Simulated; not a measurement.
**Al2Cu: relaxing cell and atoms and phonons**

The task, for Al2Cu: 2 runs in a chain (relaxing cell and atoms and phonons).

Program: an electronic-structure code. Level of theory: DFT PBE, scalar-relativistic, plane waves, PAW. These are calculated values, not measurements.

**Measured values to compare with.**

From a printed reference work, monograph, for a bulk crystal of Al2Cu: lattice constant a 6.067 Å; lattice constant c 4.877 Å.

The results are compared with them further down.

**1. The structure to begin with**

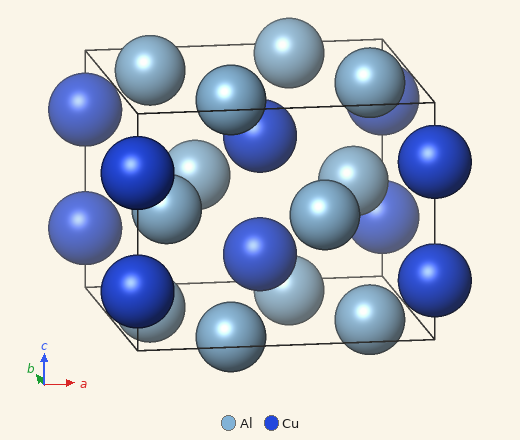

Start, viewed slightly off an axis; aluminium light blue, copper blue. Atoms on the faces are drawn again on the opposite ones. The cell drawn here is the conventional one.

As a file:

```
CELL_PARAMETERS angstrom
-3.03350 3.03350 2.43850
3.03350 -3.03350 2.43850
3.03350 3.03350 -2.43850
ATOMIC_POSITIONS crystal
Al 0.65810 0.15810 0.81620
Al 0.15810 0.34190 0.50000
Al 0.34190 0.84190 0.18380
Al 0.84190 0.65810 0.50000
Cu 0.25000 0.25000 0.00000
Cu 0.75000 0.75000 0.00000
```

The structure rests on an entry of the Crystallography Open Database; cell or positions may have been set otherwise for this series.

**2. Relaxing cell and atoms: Al2Cu, no spin**

input.yaml

```yaml
crystal:
  lattice:
    - [-3.0335, 3.0335, 2.4385]
    - [3.0335, -3.0335, 2.4385]
    - [3.0335, 3.0335, -2.4385]
  atoms:
    - { symbol: Al, position: [0.6581, 0.1581, 0.8162] }
    - { symbol: Al, position: [0.1581, 0.3419, 0.5] }
    - { symbol: Al, position: [0.3419, 0.8419, 0.1838] }
    - { symbol: Al, position: [0.8419, 0.6581, 0.5] }
    - { symbol: Cu, position: [0.25, 0.25, 0.0] }
    - { symbol: Cu, position: [0.75, 0.75, 0.0] }
scf:
  occupations: { method: methfessel_paxton, width: 0.2 }
output:
  forces: true
  stress: true
  eigenvalues: true
hamiltonian:
  xc: pbe
kpoints:
  mp_grid: { grid: [12, 12, 12] }
relax:
  f_tol: 0.005
  max_steps: 60
  cell: { stress_tol: 0.05 }
```

Launch:

```
> dft run input.yaml --threads 16 --pin off --max-ram 61440MiB --backend cpu --events-out ev --progress --plain --runs-dir out
```

Log:

```text
Warning: RAYON_NUM_THREADS=16 ignored (pool sized by the plan → 16); use --threads N
Engine: dft, x86_64-unknown-linux-gnu
Pseudopotentials: kind: paw
Pseudopotential: Al, paw, valence charge 3, recommended cutoff 420 eV (normal), Al.paw
Pseudopotential: Cu, paw, valence charge 19, recommended cutoff 420 eV (normal), Cu.paw
Functional definition: PBE
  parameter kappa = 0.804
  parameter beta = 0.06672455060314922
  exchange = pbe_x(kappa = kappa, mu = beta*pi^2/3)
  correlation = pbe_c(beta = beta)
Crystal: 6 atoms, lattice volume = 89.758 Å³
Basis set: ecut = 420 eV, 1729 PW (Γ), exchange–correlation on 72×72×72 points (8 copies of the dense FFT grid, shifted against one another)
Bands: 31, of which v1, the nominal top of the filled ones, is band 25 counted from 1 (24 counted from 0)
Symmetry: 16 space group operations
Space group: I4/mcm (ITA 140), of the structure as read, at distance tolerance 4.5e-5 Å
k-points: 163 of 1728
Non-local potential: Al, projectors of the file, l = 0: 2, l = 1: 2, l = 2: 1
Non-local potential: Cu, projectors of the file, l = 0: 3, l = 1: 2, l = 2: 3, l = 3: 1
PAW form: soft (Blöchl's): semilocal exchange-correlation on the pseudo side does not see the compensation charge
PAW one-centre angular grid: Al, 110 points (default); XC on 64 Gauss nodes
PAW one-centre angular grid: Cu, 590 points (default); XC on 64 Gauss nodes
Initial density: superposition of atomic densities (neutral atoms: chi_scale 0, normalization atom), corrected by the library's trained network
Initial wavefunctions: pseudopotential atomic-orbital guess
Functional: x = pbe(κ = 0.804, μ = 0.2195149727645171), c = pbe(β = 0.06672455060314922)
SCF iter   1: F=—  HF=-15401.330676 eV  |F-HF|=—  |Δ(HF+E_count)|=         —  Δρ=5.15e-3  dr2=1.97e-2  ethr=1.77e-3  ⟨swp⟩=7.5  Hψ=24447  notcnv=0
preconditioner: auto → Kerker (q_TF=auto, 2.475 Å⁻¹)  [metal: Δε(μ)=0.015 eV  Ē_g=7.107 eV  σ=0.200 eV  W_gap=0.06  n_scr=16 (ndim 8)  ℏωp=22.9 eV  f_vac=0.000  D(μ)=2.07/eV (n_scr^D=12)]
SCF iter   2: F=—  HF=-15401.329484 eV  |F-HF|=—  |Δ(HF+E_count)|=   1.19e-3  S|Δr|=    0.00e0  Δρ=1.21e-3  dr2=1.33e-3  ethr=3.94e-5  ⟨swp⟩=2.4  Hψ=8301  notcnv=0
SCF iter   3: F=—  HF=-15401.329108 eV  |F-HF|=—  |Δ(HF+E_count)|=   3.76e-4  S|Δr|=    0.00e0  Δρ=8.48e-4  dr2=1.17e-3  ethr=2.66e-6  ⟨swp⟩=2.2  Hψ=7838  notcnv=0
SCF iter   4: F=—  HF=-15401.328962 eV  |F-HF|=—  |Δ(HF+E_count)|=   1.46e-4  S|Δr|=    0.00e0  Δρ=1.96e-4  dr2=8.70e-5  ethr=2.34e-6  ⟨swp⟩=2.4  Hψ=7054  notcnv=0
SCF iter   5: F=—  HF=-15401.328944 eV  |F-HF|=—  |Δ(HF+E_count)|=   1.77e-5  S|Δr|=    0.00e0  Δρ=1.20e-4  dr2=8.02e-6  ethr=1.74e-7  ⟨swp⟩=2.0  Hψ=6944  notcnv=0
SCF iter   6: F=—  HF=-15401.328942 eV  |F-HF|=—  |Δ(HF+E_count)|=   1.91e-6  S|Δr|=    0.00e0  Δρ=9.21e-6  dr2=9.43e-8  ethr=2.00e-10  ⟨swp⟩=6.8  Hψ=25477  notcnv=0
SCF iter   7: F=-15401.328942 eV  HF=-15401.328942 eV  |F-HF|=2.13e-8  |Δ(HF+E_count)|=   1.63e-8  S|Δr|=    0.00e0  Δρ=5.99e-6  dr2=2.05e-8  ethr=1.89e-10  ⟨swp⟩=4.0  Hψ=15599  notcnv=0
SCF 1 converged in 7 iterations: F = -15401.328942 eV  dr2 = 2.05e-8
relax step   1: F+E_penalty+E_count = -15401.32894242 eV  Δ(F+E_penalty+E_count) = +0.000e0 eV  max|allowed force component| = 8.104e-3 eV/Å  Δτ_max = 0.0000 Å  P = -0.309 GPa  Ω = 89.758 Å³  (7 SCF iters, dr2 threshold 1.00e-7 eV, accepted)
Crystal: 6 atoms, lattice volume = 89.545 Å³
Initial density: handed on by an earlier stage of this run
Initial wavefunctions: those handed on with the density
iter 1 solved again at ethr=1.12e-6 eV; its pass at ethr=3.10e-3 eV (dr2=5.58e-4 eV) is discarded
SCF iter   1: F=—  HF=-15401.329402 eV  |F-HF|=—  |Δ(HF+E_count)|=         —  Δρ=8.81e-4  dr2=5.52e-4  ethr=1.12e-6  ⟨swp⟩=1.0  Hψ=20155  notcnv=0
preconditioner: auto → Kerker (q_TF=auto, 2.476 Å⁻¹)  [metal: Δε(μ)=0.018 eV  Ē_g=7.076 eV  σ=0.200 eV  W_gap=0.08  n_scr=16 (ndim 8)  ℏωp=22.9 eV  f_vac=0.000  D(μ)=2.07/eV (n_scr^D=12)]
SCF iter   2: F=—  HF=-15401.329337 eV  |F-HF|=—  |Δ(HF+E_count)|=   6.48e-5  S|Δr|=    0.00e0  Δρ=1.17e-4  dr2=1.70e-5  ethr=1.10e-6  ⟨swp⟩=2.0  Hψ=6500  notcnv=0
SCF iter   3: F=—  HF=-15401.329309 eV  |F-HF|=—  |Δ(HF+E_count)|=   2.86e-5  S|Δr|=    0.00e0  Δρ=1.18e-4  dr2=1.71e-5  ethr=3.41e-8  ⟨swp⟩=2.3  Hψ=8268  notcnv=0
SCF iter   4: F=—  HF=-15401.329306 eV  |F-HF|=—  |Δ(HF+E_count)|=   2.85e-6  S|Δr|=    0.00e0  Δρ=2.70e-5  dr2=4.64e-7  ethr=3.41e-8  ⟨swp⟩=2.2  Hψ=6780  notcnv=0
SCF iter   5: F=-15401.329306 eV  HF=-15401.329306 eV  |F-HF|=1.52e-9  |Δ(HF+E_count)|=   4.05e-7  S|Δr|=    0.00e0  Δρ=3.31e-6  dr2=1.47e-8  ethr=5.15e-10  ⟨swp⟩=4.8  Hψ=19590  notcnv=0
SCF 2 converged in 5 iterations: F = -15401.329306 eV  dr2 = 1.47e-8
relax step   2: F+E_penalty+E_count = -15401.32930644 eV  Δ(F+E_penalty+E_count) = -3.640e-4 eV  max|allowed force component| = 4.555e-3 eV/Å  Δτ_max = 0.0006 Å  P = -0.071 GPa  Ω = 89.545 Å³  energy of the carried Pulay correction = +8.551e-5 eV  (5 SCF iters, dr2 threshold 2.58e-7 eV, accepted)
Crystal: 6 atoms, lattice volume = 89.482 Å³
Basis set: ecut = 420 eV, 1713 PW (Γ), exchange–correlation on 72×72×72 points (8 copies of the dense FFT grid, shifted against one another)
iter 1 solved again at ethr=9.72e-8 eV; its pass at ethr=3.10e-3 eV (dr2=4.86e-5 eV) is discarded
SCF iter   1: F=—  HF=-15401.329369 eV  |F-HF|=—  |Δ(HF+E_count)|=         —  Δρ=2.66e-4  dr2=4.79e-5  ethr=9.72e-8  ⟨swp⟩=1.1  Hψ=20183  notcnv=0
preconditioner: auto → Kerker (q_TF=auto, 2.476 Å⁻¹)  [metal: Δε(μ)=0.016 eV  Ē_g=7.085 eV  σ=0.200 eV  W_gap=0.07  n_scr=16 (ndim 8)  ℏωp=22.9 eV  f_vac=0.000  D(μ)=2.07/eV (n_scr^D=12)]
SCF iter   2: F=—  HF=-15401.329360 eV  |F-HF|=—  |Δ(HF+E_count)|=   8.76e-6  S|Δr|=    0.00e0  Δρ=4.43e-5  dr2=2.14e-6  ethr=9.57e-8  ⟨swp⟩=2.0  Hψ=6639  notcnv=0
SCF iter   3: F=—  HF=-15401.329356 eV  |F-HF|=—  |Δ(HF+E_count)|=   3.98e-6  S|Δr|=    0.00e0  Δρ=3.99e-5  dr2=1.66e-6  ethr=4.27e-9  ⟨swp⟩=2.1  Hψ=7441  notcnv=0
SCF iter   4: F=—  HF=-15401.329356 eV  |F-HF|=—  |Δ(HF+E_count)|=   3.38e-7  S|Δr|=    0.00e0  Δρ=1.06e-5  dr2=7.33e-8  ethr=3.32e-9  ⟨swp⟩=2.3  Hψ=6981  notcnv=0
SCF iter   5: F=-15401.329356 eV  HF=-15401.329356 eV  |F-HF|=1.64e-9  |Δ(HF+E_count)|=   1.91e-8  S|Δr|=    0.00e0  Δρ=1.43e-6  dr2=3.06e-9  ethr=2.53e-11  ⟨swp⟩=4.1  Hψ=16904  notcnv=0
SCF 3 converged in 5 iterations: F = -15401.329356 eV  dr2 = 3.06e-9
relax step   3: F+E_penalty+E_count = -15401.32935606 eV  Δ(F+E_penalty+E_count) = -4.962e-5 eV  max|allowed force component| = 7.232e-5 eV/Å  Δτ_max = 0.0008 Å  P = +0.002 GPa  Ω = 89.482 Å³  energy of the carried Pulay correction = +1.106e-4 eV  (5 SCF iters, dr2 threshold 1.27e-8 eV, accepted)
Initial wavefunctions: pseudopotential atomic-orbital guess (no wavefunctions were taken with the density)
iter 1 solved again at ethr=5.91e-7 eV; its pass at ethr=3.10e-3 eV (dr2=2.96e-4 eV) is discarded
SCF iter   1: F=—  HF=-15401.329260 eV  |F-HF|=—  |Δ(HF+E_count)|=         —  Δρ=4.07e-6  dr2=4.62e-9  ethr=5.91e-7  ⟨swp⟩=2.7  Hψ=33802  notcnv=0
eigensolver tolerance schedule: the retry pair's looser diagonalisation over-reported the residual by 63981.98 of it (diagonalisation noise at an unbounded share of the residual, at the tolerance the schedule requests for it); recorded, not acted on — ethr = c·dr2/N_el stays at c = 1.0e-1
preconditioner: auto → Kerker (q_TF=auto, 2.476 Å⁻¹)  [metal: Δε(μ)=0.016 eV  Ē_g=7.087 eV  σ=0.200 eV  W_gap=0.07  n_scr=16 (ndim 8)  ℏωp=22.9 eV  f_vac=0.000  D(μ)=2.07/eV (n_scr^D=12)]
SCF iter   2: F=—  HF=-15401.329253 eV  |F-HF|=—  |Δ(HF+E_count)|=   7.04e-6  S|Δr|=    0.00e0  Δρ=3.75e-6  dr2=8.46e-9  ethr=9.24e-12  ⟨swp⟩=3.0  Hψ=12388  notcnv=0
SCF iter   3: F=—  HF=-15401.329253 eV  |F-HF|=—  |Δ(HF+E_count)|=  9.86e-10  S|Δr|=    0.00e0  Δρ=1.12e-6  dr2=7.91e-10  ethr=9.24e-12  ⟨swp⟩=2.0  Hψ=6754  notcnv=0
SCF iter   4: F=—  HF=-15401.329253 eV  |F-HF|=—  |Δ(HF+E_count)|=  2.73e-10  S|Δr|=    0.00e0  Δρ=3.70e-7  dr2=7.90e-11  ethr=1.58e-12  ⟨swp⟩=2.0  Hψ=7332  notcnv=0
SCF iter   5: F=-15401.329253 eV  HF=-15401.329253 eV  |F-HF|=0.00e0  |Δ(HF+E_count)|=  2.18e-11  S|Δr|=    0.00e0  Δρ=1.09e-7  dr2=1.03e-11  ethr=1.00e-12  ⟨swp⟩=4.7  Hψ=17899  notcnv=0
SCF 4 converged in 5 iterations: F = -15401.329253 eV  dr2 = 1.03e-11
relax step   4: F+E_penalty+E_count = -15401.32925291 eV  Δ(F+E_penalty+E_count) = +1.031e-4 eV  max|allowed force component| = 5.453e-5 eV/Å  Δτ_max = 0.0000 Å  P = +0.001 GPa  Ω = 89.482 Å³  stress off target by 1.07e-2 GPa  SCF on the basis re-selected at this cell (its energy is not comparable with the rows above)  (5 SCF iters)
basis re-selected at this cell: Δ(F+E_penalty+E_count) = +1.031e-4 eV, ΔP = -0.001 GPa vs the last step (what re-selecting the basis moved, of the pressure what is left beyond the Pulay correction that the steps carried, after the strain that the cell walked since its last selection, with what the two solves' SCF thresholds leave and, on support functions, any second-order correction that the steps lacked; it is no measure of the basis error at this ecutwfc). This SCF's stress stands 1.07e-2 GPa from its target on what of the cell is left free (relax.cell.stress_tol is 5.00e-2 GPa) and its largest allowed force component is 5.45e-5 eV/Å (relax.f_tol is 5.00e-3 eV/Å): within both
SCF converged after 5 iterations
Stability not checked: this state was not tested for a lower state beside it, because cold or Methfessel-Paxton smearing, or corrected tetrahedra, fill the levels in a way that the test cannot read (fill_not_monotonic; see scf.lower_state_search)
Free energy (F): -15401.329253 eV
Harris-Foulkes:  -15401.329253 eV  (|F-HF|=0.00e0)
Internal energy: -15401.329402 eV  (E = F + TS)
E sigma→0 (E₀):  -15401.329290 eV
Entropy (-TS):   0.000149 eV (0.025 meV/atom)
Fermi energy:    10.331777 eV
--- Per-component energies (eV) ---
  E_band       = -931.087072
  E_kinetic    = 690.903185
  E_local      = -12439.530814  (includes V_loc(G=0)·N_el)
  E_nonlocal   = 809.192343
  E_hartree    = 5629.501092
  E_xc         = -340.054524
  E_vxc        = -349.735097  (∫ρ·V_xc dr)
  E_paw        = -5185.444690  (= ΣΔE_a)
  E_vpaw       = -900.919454  (= ΣTr[D̂ρ^β])
  E_aug_tail   = 0.000584  (compensation charges beyond the density's cutoff)
  E_ewald      = -4565.896579
  E_smearing   = 0.000149  (= −TS)
  E_closure    = -0.000000  (closes the sum)
  Σ components = -15401.329253   (vs F -15401.329253, Δ=0.00e0)
--- Forces (eV/Å), atoms counted from 1 ---
  atom   1  Al     0.00005453     0.00005453     0.00000000
  atom   2  Al    -0.00005453     0.00005453    -0.00000000
  atom   3  Al    -0.00005453    -0.00005453    -0.00000000
  atom   4  Al     0.00005453    -0.00005453     0.00000000
  atom   5  Cu     0.00000000     0.00000000     0.00000000
  atom   6  Cu    -0.00000000    -0.00000000    -0.00000000
  max |Σ_I F_I| component: 6.07e-18 eV/Å
--- Stress (GPa, compression-positive) ---
       -0.004092       0.000000       0.000000
        0.000000      -0.004092       0.000000
        0.000000       0.000000       0.010669
  P = ⅓ Tr σ = 0.0008 GPa (0.008 kbar)
--- Band table (eV; the first three rows and the last of 163) ---
  k-point 0: bands = ["-103.3410", "-103.3322", "-60.7150", "-60.7150", "-60.7063", "-60.7063", "-60.7014", "-60.6057", "-0.4031", "5.0636", "5.2760", "5.2760", "5.2947", "6.1997", "6.3292", "6.6383", "6.9376", "7.1948", "7.1948", "7.4176", "7.4176", "8.3635", "8.9903", "9.1594", "9.1594", "9.5376", "9.9842", "10.4086", "11.7903", "11.7903", "12.0007"]
  k-point 1: bands = ["-103.3410", "-103.3323", "-60.7150", "-60.7150", "-60.7063", "-60.7063", "-60.7014", "-60.6057", "-0.3462", "4.9813", "5.2618", "5.2713", "5.2942", "6.1656", "6.3389", "6.6161", "6.8788", "6.9116", "7.1942", "7.1948", "7.5000", "8.7369", "8.8500", "8.9259", "9.2282", "9.6508", "10.1548", "10.7344", "11.9599", "12.0075", "12.1182"]
  k-point 2: bands = ["-103.3410", "-103.3322", "-60.7150", "-60.7150", "-60.7063", "-60.7063", "-60.7014", "-60.6057", "-0.1761", "4.5810", "5.2240", "5.2767", "5.3468", "6.0868", "6.3677", "6.3944", "6.5162", "6.7848", "7.1928", "7.1948", "7.7212", "8.5188", "8.5267", "8.9541", "9.3796", "9.6095", "11.0463", "11.4180", "12.4080", "12.4739", "12.5518"]
  k-point 162: bands = ["-103.3410", "-103.3322", "-60.7150", "-60.7150", "-60.7063", "-60.7063", "-60.7015", "-60.6057", "3.4022", "3.4032", "3.5647", "3.5647", "5.0517", "5.5919", "5.5919", "5.7813", "5.9935", "6.2868", "6.2920", "6.6132", "7.0548", "7.1874", "7.1874", "8.5765", "12.8764", "13.2855", "13.2855", "13.6771", "14.3479", "15.0430", "15.0430"]
--- Relaxed structure (3 steps of the walk, 3 accepted, 1 SCFs on fresh bases) ---
  F+E_penalty+E_count = -15401.32925291 eV   max|allowed force component| = 5.453e-5 eV/Å   (the final SCF, on the basis selected at the relaxed cell)
  cell:  # Å, volume = 89.4822 Å³
    - [-3.029935319003161, 3.029935319003161, 2.43674516696639]
    - [3.029935319003161, -3.029935319003161, 2.43674516696639]
    - [3.029935319003161, 3.029935319003161, -2.43674516696639]
  atoms:
    - { symbol: Al, position: [0.6582717140817801, 0.15827171408178003, 0.8165434281635602] }
    - { symbol: Al, position: [0.15827171408178003, 0.3417282859182199, 0.49999999999999994] }
    - { symbol: Al, position: [0.3417282859182201, 0.84172828591822, 0.18345657183643987] }
    - { symbol: Al, position: [0.8417282859182199, 0.65827171408178, 0.49999999999999994] }
    - { symbol: Cu, position: [0.25000000000000006, 0.25000000000000006, 4.467620621746784e-21] }
    - { symbol: Cu, position: [0.7500000000000002, 0.7500000000000002, 4.4676206217468326e-21] }
```

It took 23 s on 16 threads of Intel Xeon at 2.50GHz (Skylake/Cascade Lake), shared host; peak memory 0.93 GiB.

Step by step:

| step | E - E(step 1) (eV/cell) | largest force component (eV/Å) | pressure (GPa) | volume (Å³) |
| --- | --- | --- | --- | --- |
| 1 | 0.0000 | 0.0081 | -0.31 | 89.76 |
| 2 | -0.0004 | 0.0046 | -0.07 | 89.54 |
| 3 | -0.0004 | 0.0001 | 0.00 | 89.48 |
| 4 | -0.0003 | 0.0001 | 0.00 | 89.48 |

Step 1 is the start. Step 4 repeats the geometry before it on a plane-wave basis chosen anew for that cell, so its energy need not be comparable with the rows above.

Lengths and angles in the start's conventional setting:

|  | before | after | change |
| --- | --- | --- | --- |
| a (Å) | 6.067 | 6.060 | -0.1 % |
| b (Å) | 6.067 | 6.060 | -0.1 % |
| c (Å) | 4.877 | 4.873 | -0.1 % |
| volume (Å³/atom) | 14.96 | 14.91 | -0.3 % |
| shortest distance (Å) | 2.438 | 2.437 | -0.1 % |
| space group (0.01 Å) | I4/mcm | I4/mcm | same |

The run keeps the 16 symmetry operations of the start, so it could not have lowered the symmetry.

[end of part 1 of 2]
